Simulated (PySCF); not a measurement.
# As2 (SMILES [As]#[As]): PBE0/STO-3G

What is the vertical singlet–triplet gap of As2 at PBE0/STO-3G? The job is set up through a Python script.

Program for the calculation: PySCF 2.14.0.

8 further runs of the same task are left out: 2 that didn't finish, 6 set aside as unsound or not needed.

**Experimental background.**

The values describe the free arsenic dimer and come from reference works. For the ground state, X ¹Σg⁺, the compiled equilibrium bond length is 2.103 Å [1] and the compiled harmonic frequency ωe is 429.6 cm⁻¹ [1]. Both refer to the minimum of the potential curve, so a computed bond length and harmonic frequency can be set directly beside them.

The dissociation energy is given as 3.96 eV [1], 91 kcal/mol [3] and 91.6 kcal/mol [4], the last being an old compiled value. The three agree to within 1 kcal/mol, but reference works often draw on the same measurements, so this need not be independent confirmation. The energy is that of breaking the whole triple bond, and the separated atoms have to be computed in their spin-polarised quartet ground state.

The first ionisation potential is compiled as 9.69 eV [2]. It is a difference in total energy between cation and molecule, not an orbital energy.

The enthalpy of formation of the gas from the elements is listed as 53.30 kcal/mol at 0 K [5] and 53.1 kcal/mol at 298.15 K [5]. These are old values and later evaluations are lower, so neither is a sound benchmark. The comparison would also test the description of solid arsenic, the reference state, as much as that of the molecule.

Sources

[1] a printed reference work, on molecular orbitals and spectroscopic parameters of dimers
[2] a printed reference work, on ionic radii, ionisation potentials and electron affinities
[3] a printed reference work, on polar covalent bond energies of small molecules
[4] a printed reference work, on covalent bond energies and electronegativity of elements
[5] a printed reference work, on standard thermochemical data for arsenic and barium compounds

The runs below aren't set against these values.

**1. Starting point**

As2 has 2 atoms, charge 0, and is taken as a singlet. SMILES: `[As]#[As]`. The shape is that of a PBE0-D4/def2-TZVP optimisation.

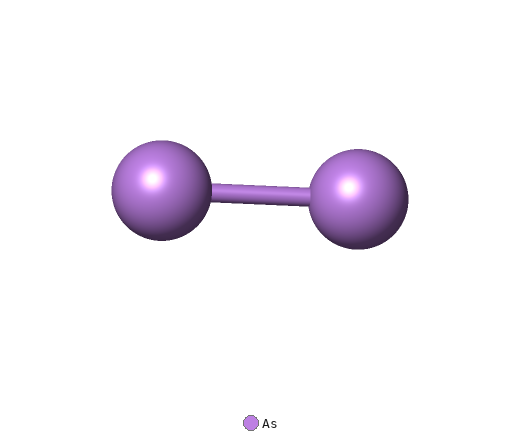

Viewed from a chosen angle; arsenic purple.

**2. The energy at PBE0/STO-3G**

File input.py:

```python
# As2
from pyscf import gto, dft

mol = gto.M(
    atom=[
    ('As', (0.000000, -0.000000, 0.002480)),
    ('As', (-0.000000, 0.000000, 2.091490)),
],
    verbose=4,
    max_memory=1860,
    charge=0,
    basis='sto-3g',
)

mf = dft.RKS(mol, xc='pbe0')
mf.conv_tol = 1e-10
mf.grids.level = 5
mf.kernel()
if not mf.converged:
    mf = mf.newton().run(mf.mo_coeff, mf.mo_occ)

etot = mf.e_tot
print('E(%s) = %.9f' % ('PBE0', etot))
```

Command:

```
OMP_NUM_THREADS=1 python input.py
```

The log of the run:

```text
PySCF version 2.14.0

[INPUT] num. atoms = 2
[INPUT] num. electrons = 66
[INPUT] charge = 0
[INPUT] spin (= nelec alpha-beta = 2S) = 0
[INPUT] symmetry False subgroup None
[INPUT] Mole.unit = angstrom
[INPUT] Symbol           X                Y                Z      unit          X                Y                Z       unit  Magmom
[INPUT]  1 As     0.000000000000   0.000000000000   0.002480000000 AA    0.000000000000   0.000000000000   0.004686520789 Bohr   0.0
[INPUT]  2 As     0.000000000000   0.000000000000   2.091490000000 AA    0.000000000000   0.000000000000   3.952343292267 Bohr   0.0

nuclear repulsion = 275.859848776157
number of shells = 16
number of NR pGTOs = 108
number of NR cGTOs = 36
basis = sto-3g
ecp = {}

******** <class 'pyscf.dft.rks.RKS'> ********
method = RKS
initial guess = minao
damping factor = 0
level_shift factor = 0
DIIS = <class 'pyscf.scf.diis.CDIIS'>
diis_start_cycle = 1
diis_space = 8
diis_damp = 0
SCF conv_tol = 1e-10
SCF conv_tol_grad = None
SCF max_cycles = 50
direct_scf = True
direct_scf_tol = 1e-13
XC library pyscf.dft.libxc version 7.0.0
    S. Lehtola, C. Steigemann, M. J.T. Oliveira, and M. A.L. Marques.,  SoftwareX 7, 1–5 (2018)
XC functionals = pbe0
radial grids:
    Treutler-Ahlrichs [JCP 102, 346 (1995); DOI:10.1063/1.469408] (M4) radial grids

becke partition: Becke, JCP 88, 2547 (1988); DOI:10.1063/1.454033
pruning grids: <function nwchem_prune>
grids dens level: 5
symmetrized grids: False
atomic radii adjust function: <function treutler_atomic_radii_adjust>
small_rho_cutoff = 0
Set gradient conv threshold to 1e-05
Initial guess from minao.
tot grids = 89472
init E= -4415.35095179252
  HOMO = -0.641708460043839  LUMO = -0.480574554059926  gap/eV = 4.38468
cycle= 1 E= -4420.7412763272  delta_E= -5.39  |g|= 0.264  |ddm|= 2.36
  HOMO = -0.163162340853278  LUMO = 0.0406667917979426  gap/eV = 5.54647
cycle= 2 E= -4420.75459982641  delta_E= -0.0133  |g|= 0.0107  |ddm|= 0.362
  HOMO = -0.169585337583648  LUMO = 0.0353733655522993  gap/eV = 5.57721
cycle= 3 E= -4420.75462220464  delta_E= -2.24e-05  |g|= 0.000542  |ddm|= 0.0188
  HOMO = -0.16949357301085  LUMO = 0.0353895958756198  gap/eV = 5.57515
cycle= 4 E= -4420.75462230949  delta_E= -1.05e-07  |g|= 3.21e-05  |ddm|= 0.0013
  HOMO = -0.169520817651026  LUMO = 0.0353713091337031  gap/eV = 5.57540
cycle= 5 E= -4420.75462231011  delta_E= -6.15e-10  |g|= 1.49e-06  |ddm|= 0.000125
  HOMO = -0.169520570491521  LUMO = 0.0353714118297179  gap/eV = 5.57539
cycle= 6 E= -4420.75462231011  delta_E= -3.64e-12  |g|= 9.56e-08  |ddm|= 4.55e-06
  HOMO = -0.169520563697931  LUMO = 0.0353714217649854  gap/eV = 5.57539
Extra cycle  E= -4420.75462231011  delta_E= -1.82e-12  |g|= 1.05e-08  |ddm|= 2.14e-07
converged SCF energy = -4420.75462231011
E(PBE0) = -4420.754622310
```

It took 2.1 s on 1 thread of Arm Neoverse V2, shared host; peak memory 0.24 GiB.

**3. The triplet**

File calc.py:

```python
from pyscf import gto, dft

mol = gto.M(
    atom='''
As       0.000000       0.000000       0.002480
As       0.000000       0.000000       2.091490
''',
    max_memory=1860,
    verbose=3,
    spin=2,
    basis='sto-3g',
)

calc0 = dft.UKS(mol, xc='pbe0')
calc0.grids.level = 5
calc0.conv_tol = 1e-10
calc0.kernel()
if not calc0.converged:
    calc0 = calc0.newton().run(calc0.mo_coeff, calc0.mo_occ)

e_final = calc0.e_tot
print('E(%s) = %.9f' % ('PBE0', e_final))
```

Command:

```
OMP_NUM_THREADS=1 python calc.py
```

The log of the run:

```text
WARN: HOMO -0.480574554059929 >= LUMO -0.641708460043841

WARN: HOMO -0.0522427371720413 >= LUMO -0.069835893102544

converged SCF energy = -4420.65801957963  <S^2> = 2.0009663  2S+1 = 3.0006442
E(PBE0) = -4420.658019580
```

It took 3.9 s on 1 thread of Arm Neoverse V2, shared host; peak memory 0.24 GiB.

**4. Outcome**

Level: PBE0/STO-3G.

| quantity | value |
| --- | --- |
| singlet: total energy | -4420.75462 Eh |
| singlet: dipole moment | 0.00 D |
| singlet: HOMO energy | -4.61 eV |
| singlet: LUMO energy | 0.96 eV |
| singlet: HOMO–LUMO gap | 5.58 eV |
| triplet: total energy | -4420.65802 Eh |
| triplet: dipole moment | 0.00 D |
| triplet: HOMO energy (highest over α and β) | -1.96 eV |
| triplet: LUMO energy (lowest over α and β) | -1.62 eV |
| triplet: ⟨S²⟩ | 2.001 |
| vertical energy of the triplet above the singlet | 2.629 eV |

At this shape the triplet lies 2.63 eV (254 kJ/mol) above the singlet. In a minimal basis such a difference can be off by several eV, whatever the method.
